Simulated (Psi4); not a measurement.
# r2SCAN/cc-pVTZ (sweep point 3) run of SF2 (sulfur difluoride)

What is the vertical electron affinity of SF2 (sulfur difluoride) at r2SCAN/cc-pVTZ (sweep point 3)? 

The results are computed with Psi4 1.11.

4 further runs of the same task are left out: 4 set aside as unsound or not needed.

**Experimental background.**

Sulfur difluoride (SF$_2$), free molecule

Sulfur difluoride is a bent triatomic molecule with a singlet ground state, $\tilde{X}\,^1A_1$ [5]. The data below refer to the gas, except for one set of vibrational frequencies measured in a matrix.

Microwave spectroscopy gives an S–F bond length of $1.5921$ Å and an F–S–F angle of $98.20^\circ$, as compiled in a reference work [2]. A second compilation lists $158.8$ pm and $98^\circ$ [1]. The two lengths differ by about $0.4$ pm, while the angles agree to the nearest degree.

The electric dipole moment is tabulated as $3.50 \times 10^{-30}$ C m [3] and as $1.05$ D [4], which are the same value to the precision quoted.

For the vibrational fundamentals of the ground state, a compilation of gas-phase spectroscopy gives $840$ cm$^{-1}$ for the symmetric stretch $\nu_1$, $357$ cm$^{-1}$ for the bend $\nu_2$ and $809$ cm$^{-1}$ for the antisymmetric stretch $\nu_3$ [7]. Later high-resolution work on the gas places $\nu_3$ a few wavenumbers higher. Compiled values for the matrix-isolated molecule are $825.4$, $357.5$ and $799.2$ cm$^{-1}$ in the same order [6]. The matrix values of the two stretches are thus lower by about $15$ and $10$ cm$^{-1}$, whereas the bend is almost unchanged. Anharmonicity puts the observed stretching fundamentals below the corresponding harmonic frequencies, by roughly $10$ cm$^{-1}$.

Three $5p$ Rydberg states have been observed by mass-selective (3+1) resonance-enhanced multiphoton ionization of $^{32}$SF$_2$, made by a pulsed discharge through SF$_6$ and argon in a molecular beam [5]. Their 0–0 band origins, given as three-photon energies above the vibrationless level of the ground state, are $71837$ cm$^{-1}$ for $\tilde{K}(5p_1)$, $72134$ cm$^{-1}$ for $\tilde{L}(5p_2)$ and $72336$ cm$^{-1}$ for $\tilde{M}(5p_3)$ [5]. These are energies between vibrational levels, and neither vertical excitation energies nor maxima of one-photon absorption. The symmetric S–F stretch, read from the band intervals of each progression, is $915$ cm$^{-1}$ in $\tilde{K}$, $912$ cm$^{-1}$ in $\tilde{L}$ and $926$ cm$^{-1}$ in $\tilde{M}$ [5]. These three frequencies describe the excited states and are to be compared with calculations on those states, not on the ground state.

Sources

[1] a printed reference work, on bonding and geometry of period 3 fluorides
[2] a printed reference work, on gas-phase molecular structures of inorganic molecules
[3] a printed reference work, on dipole and quadrupole moments of gas molecules
[4] a printed reference work, on electric dipole moments of small molecules
[5] "Observation of the 5p Rydberg states of sulfur difluoride radical by resonance-enhanced multiphoton ionization spectroscopy" (2008, arXiv:0808.1200)
[6] a printed reference work, on vibrational frequencies of triatomic metal halide molecules
[7] a printed reference work, on vibrational frequencies of triatomic metal halides

This is context; the session makes no direct comparison.

## (1) The system as given

The species is SF2 (3 atoms), meant as a singlet with charge 0. SMILES: `FSF`. The shape is that of a GFN2-xTB optimisation.

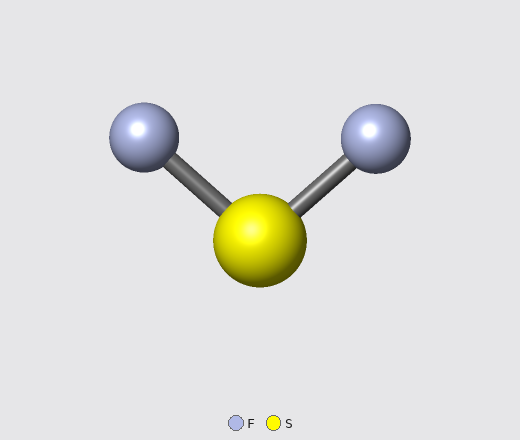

Viewed from a chosen angle; fluorine light blue, sulfur yellow.

## (2) A single-point energy at r2SCAN/cc-pVTZ (sweep point 3)

f2s.in reads:

```
memory 1600 MB

molecule mol {
  0 1
  F      0.454740     1.131520     0.375070
  S     -0.626960     0.131720    -0.328340
  F      0.172220    -1.263230    -0.046730
  symmetry c1
}

set basis cc-pVTZ
set reference rks
set puream true
set scf_type pk
set dft_radial_points 35
set dft_spherical_points 110

energy('r2scan')
```

Run with:

```bash
$ psi4 -n 1 f2s.in f2s.out
```

f2s.out:

```text
[...]
  Running in c1 symmetry.
[...]
  Nuclear repulsion =  110.880898127985276
[...]
  Multiplicity = 1
[...]
  Nalpha       = 17
  Nbeta        = 17
[...]
    Number of basis functions: 94
[...]
   @RKS iter   1:  -597.75505952187018   -1.87799e-01   4.57687e-03 DIIS/ADIIS
[...]
   @RKS iter   8:  -597.80380436123278   -4.86435e-08   7.67382e-07 DIIS
[...]
    Orbital Energies [Eh]
    ---------------------
    Doubly Occupied:
       1A    -88.697117     2A    -24.531081     3A    -24.531036
       4A     -7.984458     5A     -5.935683     6A     -5.931381
       7A     -5.915416     8A     -1.213771     9A     -1.178123
      10A     -0.701248    11A     -0.526109    12A     -0.479556
      13A     -0.457093    14A     -0.410921    15A     -0.401209
      16A     -0.400078    17A     -0.226552
[...]
  @RKS Final Energy:  -597.80380436123278
   => Energetics <=
    Nuclear Repulsion Energy =            110.8808981279852759
    One-Electron Energy =               -1048.6337124013971334
    Two-Electron Energy =                 386.4043585115965698
    DFT Exchange-Correlation Energy =     -46.4553485994174906
    Empirical Dispersion Energy =           0.0000000000000000
    VV10 Nonlocal Energy =                  0.0000000000000000
    Total Energy =                       -597.8038043612327783
[...]
 Multipole Moments:
 ------------------------------------------------------------------------------------
     Multipole            Electronic (a.u.)      Nuclear  (a.u.)        Total (a.u.)
 ------------------------------------------------------------------------------------
 L = 1.  Multiply by 2.5417464519 to convert [e a0] to [Debye]
 Dipole X            :          0.4681801           -0.9302913           -0.4621112
 Dipole Y            :         -0.0878243            0.1739936            0.0861693
 Dipole Z            :         -0.0000000           -0.0000000           -0.0000000
 Magnitude           :                                                    0.4700765
[...]
```

It took 3.6 s on 1 thread of AMD EPYC 9R45 (Zen 5), shared host; peak memory 0.62 GiB.

## (3) The doublet anion at the same level

calc.inp reads:

```
memory 1600 MB

molecule mol {
  -1 2
  F      0.454740     1.131520     0.375070
  S     -0.626960     0.131720    -0.328340
  F      0.172220    -1.263230    -0.046730
  symmetry c1
}

set basis cc-pVTZ
set reference uks
set puream true
set scf_type pk
set dft_radial_points 35
set dft_spherical_points 110
set maxiter 150

E = energy("r2scan")
print_variables()
```

Run with:

```bash
$ psi4 -i calc.inp -o calc.out -n 1
```

calc.out:

```text
[...]
  Running in c1 symmetry.
[...]
  Nuclear repulsion =  110.880898127985276
[...]
  Multiplicity = 2
[...]
  Nalpha       = 18
  Nbeta        = 17
[...]
    Number of basis functions: 94
[...]
   @UKS iter   1:  -597.66787035050061   -1.00610e-01   6.09548e-03 DIIS/ADIIS
[...]
   @UKS iter   9:  -597.78197461924481   -7.37394e-08   7.58724e-07 DIIS
[...]
   @S^2 Observed:                7.545561692E-01
[...]
    Orbital Energies [Eh]
    ---------------------
    Alpha Occupied:
       1A    -88.353870     2A    -24.226280     3A    -24.226197
       4A     -7.643173     5A     -5.591740     6A     -5.591725
       7A     -5.577484     8A     -0.924301     9A     -0.890556
      10A     -0.408126    11A     -0.243510    12A     -0.194532
      13A     -0.175447    14A     -0.131140    15A     -0.120888
      16A     -0.111738    17A      0.062965    18A      0.154476
    Alpha Virtual:
      19A      0.214773    20A      0.505130    21A      0.508268
      22A      0.514112    23A      0.536320    24A      0.618917
      25A      0.632264    26A      0.662621    27A      0.680141
[...]
  @UKS Final Energy:  -597.78197461924481
   => Energetics <=
    Nuclear Repulsion Energy =            110.8808981279852759
    One-Electron Energy =               -1059.0034391000644973
    Two-Electron Energy =                 397.1610067291405812
    DFT Exchange-Correlation Energy =     -46.8204403763060952
    Empirical Dispersion Energy =           0.0000000000000000
    VV10 Nonlocal Energy =                  0.0000000000000000
    Total Energy =                       -597.7819746192448065
[...]
 Multipole Moments:
 ------------------------------------------------------------------------------------
     Multipole            Electronic (a.u.)      Nuclear  (a.u.)        Total (a.u.)
 ------------------------------------------------------------------------------------
 L = 1.  Multiply by 2.5417464519 to convert [e a0] to [Debye]
 Dipole X            :          1.3579505           -0.9302913            0.4276592
 Dipole Y            :         -0.2543416            0.1739936           -0.0803480
 Dipole Z            :          0.0000000           -0.0000000            0.0000000
 Magnitude           :                                                    0.4351416
[...]
```

It took 3.9 s on 1 thread of AMD EPYC 9R45 (Zen 5), shared host; peak memory 0.62 GiB.

## (4) Summary of results

Level: r2SCAN/cc-pVTZ (sweep point 3).

| quantity | value |
| --- | --- |
| singlet SF2: total energy | -597.80380 Eh |
| singlet SF2: dipole moment | 1.19 D |
| singlet SF2: HOMO energy | -6.16 eV |
| singlet SF2: LUMO energy | -2.92 eV |
| singlet SF2: HOMO–LUMO gap | 3.24 eV |
| doublet anion: total energy | -597.78197 Eh |
| doublet anion: HOMO energy (highest over α and β) | 4.20 eV |
| doublet anion: LUMO energy (lowest over α and β) | 5.84 eV |
| doublet anion: ⟨S²⟩ | 0.755 |
| vertical electron affinity (to the doublet anion) | -0.594 eV |

What this shows: The anion lies 0.59 eV (13.7 kcal/mol) above the neutral: the electron isn't bound at this level, and such a value depends on the basis. Without diffuse functions anions come out too high. The HOMO (doublet anion) lies at positive energy, 4.20 eV, as semi-local functionals often give for anions; only total energies tell whether the electron is bound.
